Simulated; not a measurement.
**SiF2: inputs that go wrong**

3 inputs were typed for SiF2. Each is run as it stands; the log then has to tell whether the result can be used.

Program: an electronic-structure code, Gaussian basis. Level of theory: the settings change from run to run. These are calculated values, not measurements.

**What is known from experiment.**

The species is the free difluorosilylene molecule, with a singlet ground state, X ¹A₁. All values are taken from reference works.

Geometry offers the most direct comparison. Microwave spectroscopy gives an equilibrium Si–F distance of 1.590 Å and an equilibrium F–Si–F angle of 100.8° [5], which correspond to the minimum of a calculated potential surface. The effective r₀ angle is 101.0° [4]. The rotational constants A₀ = 1.021, B₀ = 0.294 and C₀ = 0.228 cm⁻¹ [4] belong to the ground vibrational level, so constants computed from a static geometry differ from them by vibrational averaging.

For the gas, the symmetric stretch is given as 853 cm⁻¹ and the bend as 344 cm⁻¹ [3]. A second compilation puts the bend at 345 cm⁻¹, listed with matrix data but possibly from gas-phase work, and the symmetric and antisymmetric stretches of the matrix-isolated molecule at 851.5 and 864.6 cm⁻¹ [2]. These are observed fundamentals. Harmonic frequencies should lie above them, by roughly 10 cm⁻¹ for the stretches and less for the bend. The matrix values also contain a shift due to the host, which a calculation on the free molecule leaves out.

The electric dipole moment of the singlet is 1.23 ± 0.02 D [1].

Two excited states have r₀ structures from electronic spectroscopy. The triplet ³B₁ has a bond length of 1.586 Å and an angle of 113.1°, and the singlet ¹B₁ has 1.601 Å and 115.9° [3]. The origin T₀₀ of the triplet lies 26319.478 cm⁻¹ above the ground state [3]. It connects the lowest vibrational levels of the two states, so its counterpart is the adiabatic energy difference corrected for the change in zero-point energy, not the vertical excitation energy. The singlet A ¹B₁ is excited from the ground state at 225 nm in laser-induced fluorescence on fluorine-containing plasmas [6]. That wavelength marks a vibronic transition and is likewise no measure of the vertical energy.

The enthalpy of formation is much less settled. The values for the gas are −638 ± 6 kJ/mol at 298 K [9], −619 ± 17 kJ/mol from tensimetric work [7], −587.85 kJ/mol [8] and −582 kJ/mol from transpiration measurements [7]. The first two agree within their uncertainties. The last two are older values and carry less weight. With 56 kJ/mol between the extremes, the set can expose a gross error in a computed enthalpy but cannot rank good methods.

The first ionisation energy of 11.29 ± 0.1 eV, from retarding-potential-difference electron impact [10], is an old threshold. Later values are lower, near 10.8 eV, and it is a poor target for calculation.

Sources

[1] a printed reference work, on gas-phase electric dipole moments of inorganic molecules
[2] a printed reference work, on vibrational frequencies of triatomic metal halides
[3] a printed reference work, on spectroscopy of triatomic heavy carbene analogs
[4] a printed reference work, on rotational constants and geometry of small molecules
[5] a printed reference work, on gas-phase molecular structures of inorganic molecules
[6] a printed reference work, on laser-induced fluorescence detection of plasma species
[7] a printed reference work, on structures and heats of formation of silylenes
[8] a printed reference work, on thermochemical and exergy tables of inorganic chemicals
[9] a printed reference work, on enthalpies of formation of free radicals
[10] a printed reference work, on ionization and appearance potentials of silicon compounds

This is context; the session makes no direct comparison.

## (1) The molecule

The structure was relaxed beforehand with PBE0-D4 in a triple-zeta def2 set.

SMILES `F[Si]F`, 3 atoms, charge 0, spin multiplicity 1.

Atoms are counted from 1 here; the program's logs count them from 0.

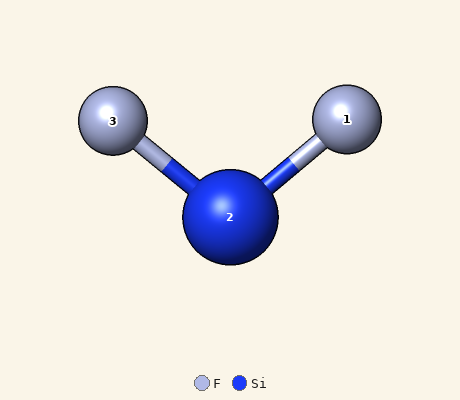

The geometry (fluorine light blue, silicon blue); atoms are numbered from 1 in the order of the file.

As a file:

```
F     0.1663    1.2468    0.2294
Si   -0.5949   -0.0464   -0.3301
F     0.4286   -1.2004    0.1007
```

## (2) Attempt 1

The input, in.yaml:

```yaml
crystal:
  periodic: [false, false, false]
  atoms:
    - {symbol: F, position_ang: [0.039880, 0.898962, 0.144715]}
    - {symbol: Si, position_ang: [-0.560998, 0.020852, -0.243522]}
    - {symbol: F, position_ang: [0.201300, -0.821053, 0.023289]}
basis:
  gaussian: {orbitals: def2-mTZVP}
magnetization: {spin_polarized: true, initial_magnetization: 2}
hamiltonian: {xc: {name: CAM-B3LYP}}
output: {forces: true}
```

Run with:

```sh
$ dft run in.yaml --threads 2 --pin off --events-out ev --progress --plain --max-ram 32768MiB --backend cpu
```

Standard output (excerpt; [...] marks lines left out):

```text
Functional definition: CAM-B3LYP
  name "CAM-B3LYP"
  cite "Yanai, Tew & Handy, Chem. Phys. Lett. 393, 51 (2004) doi:10.1016/j.cplett.2004.06.011"
  cite "Iikura, Tsuneda, Yanai & Hirao, J. Chem. Phys. 115, 3540 (2001) doi:10.1063/1.1383587"
  cite "Becke, Phys. Rev. A 38, 3098 (1988) doi:10.1103/PhysRevA.38.3098"
  cite "Lee, Yang & Parr, Phys. Rev. B 37, 785 (1988) doi:10.1103/PhysRevB.37.785"
  cite "Vosko, Wilk & Nusair, Can. J. Phys. 58, 1200 (1980) doi:10.1139/p80-159"
[...]
  # Exact exchange under (alpha + beta erf(omega r))/r, Becke's under what is left of 1/r.
[...]
475 factors; integrals over basis functions are off by at most 6.5e-4 eV
126 factors; integrals over basis functions are off by at most 1.4e-5 eV
[...]
mean field -13291.39211223 eV, -488.4496508954 hartree, gradient 7.7e-5 eV, S^2 2.000469; 0 other end points of the search recorded, 0 dependent functions left out
[...]
reference -13291.39219898 eV, -488.4496540833 hartree; 17, 15 occupied and 43, 45 virtual orbitals, 475 factors
Total energy: -13291.39219898 eV, -488.4496540833 hartree
Atom 0 at     0.039880     0.898962     0.144715 Å, force    36.270704    63.187320    24.610156 eV/Å
Atom 1 at    -0.560998     0.020852    -0.243522 Å, force   -74.093818   -13.388328   -36.922337 eV/Å
Atom 2 at     0.201300    -0.821053     0.023289 Å, force    37.823114   -49.798992    12.312181 eV/Å
Dipole moment:     0.009776     0.022646     0.007281 e Å
```

Wall time 1.8 s (2 threads, shared host).

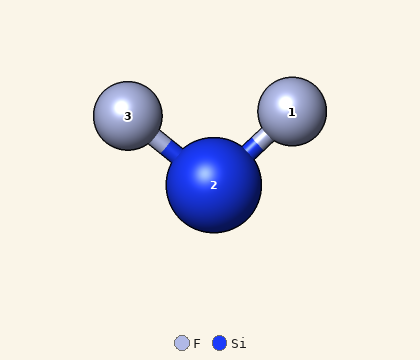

The geometry of this input.

Diagnosis: The run converged, but a converged run isn't a right one. The geometry is squeezed well below its size. The shortest distance is 1.13 Å (F1–Si2), against 1.60 Å in the relaxed molecule. It also asks for charge 0 and multiplicity 3, another species or state than the molecule above. Its coordinates are also moved off the relaxed structure. Its energy is no property of the relaxed molecule. To mend it, use the relaxed coordinates, and set charge and spin to those of the species named.

## (3) Attempt 2

The input, in.yaml:

```yaml
crystal:
  periodic: [false, false, false]
  atoms:
    - {symbol: F, position_ang: [0.166332, 1.246764, 0.229357]}
    - {symbol: Si, position_ang: [-0.594911, -0.046399, -0.330074]}
    - {symbol: F, position_ang: [0.428580, -1.200354, 0.100717]}
basis:
  gaussian: {orbitals: cc-pVTZ-PP}
hamiltonian: {xc: {name: wB97X}}
scf: {lower_state_search: off}
output: {forces: true}
```

Launched as before.

Standard output:

```text
Functional definition: wB97X
  name "wB97X"
  cite "Chai & Head-Gordon, J. Chem. Phys. 128, 084106 (2008) doi:10.1063/1.2834918"
  cite "Becke, J. Chem. Phys. 107, 8554 (1997) doi:10.1063/1.475007"
  parameter omega = 0.3/bohr
  parameter cx = 0.157706
  parameter cx1 = 0.726479
  parameter cx2 = 1.04760
  parameter cx3 = -5.70635
  parameter cx4 = 13.2794
  parameter css1 = -4.33879
  parameter css2 = 18.2308
  parameter css3 = -31.7430
  parameter css4 = 17.2901
  parameter cos1 = 2.37031
  parameter cos2 = -11.3995
  parameter cos3 = 6.58405
  parameter cos4 = -3.78132
  # The coefficients of nought are those of the uniform gas.
  exchange = spin_sum(e_x_unif_sr(omega)*poly(b97_u_x, 1 - cx, cx1, cx2, cx3, cx4)) + cx*exact_x_sr(omega)
      + exact_x_lr(omega)
  correlation = spin_sum(e_c_pw_same_spin*poly(b97_u_same, 1, css1, css2, css3, css4))
      + integral(e_c_pw_opposite_spin*poly(b97_u_opposite, 1, cos1, cos2, cos3, cos4))
these checks for a lower state are left out or cut short: stability, starts, cluster_reference, orbital_swaps, neighbouring_geometries, increment
Error: <dir> the basis set cc-pVTZ-PP has no functions for F
```

It took 0.11 s on 2 threads, shared host.

**Diagnosis.** Refused before any calculation. The basis set is misnamed or doesn't suit the job. Cure: name an orbital basis set that the library holds for every element here.

## (4) Attempt 3

The input, in.yaml:

```yaml
crystal:
  periodic: [false, false, false]
  atoms:
    - {symbol: F, position_ang: [0.166332, 1.246764, 0.229357]}
    - {symbol: Si, position_ang: [-0.594911, -0.046399, -0.330074]}
    - {symbol: F, position_ang: [0.428580, -1.200354, 0.100717]}
basis:
  gaussian: {orbitals: def2-TZVPPP}
magnetization: {spin_polarized: true, initial_magnetization: 0}
hamiltonian: {xc: {name: BLYP}}
```

Same command.

Standard output:

```text
Error: <dir> can't be read: No such file or directory (os error 2)
```

It took 0.05 s on 2 threads, shared host.

What is wrong: The program refused the input before any cycle. It says: «<dir> can't be read: No such file or directory (os error 2)» The basis set isn't in the library under that name. The cure: choose a basis that the program's library holds for every element.

## (5) How the tries ended

| attempt | level | ended | cause | time |
| --- | --- | --- | --- | --- |
| 1 | CAM-B3LYP/def2-mTZVP | converged | the geometry is squeezed well below its size | 1.8 s |
| 2 | wB97X/cc-pVTZ-PP | refused | the basis set is misnamed or doesn't suit the job | 0.11 s |
| 3 | BLYP/def2-TZVPPP | refused | the basis set isn't in the library under that name | 0.05 s |

1 converged, 2 refused. A refusal costs next to no computing time. The dangerous case is the input that converges on a wrong geometry, charge, spin, basis or grid: often only a look at the input shows it.
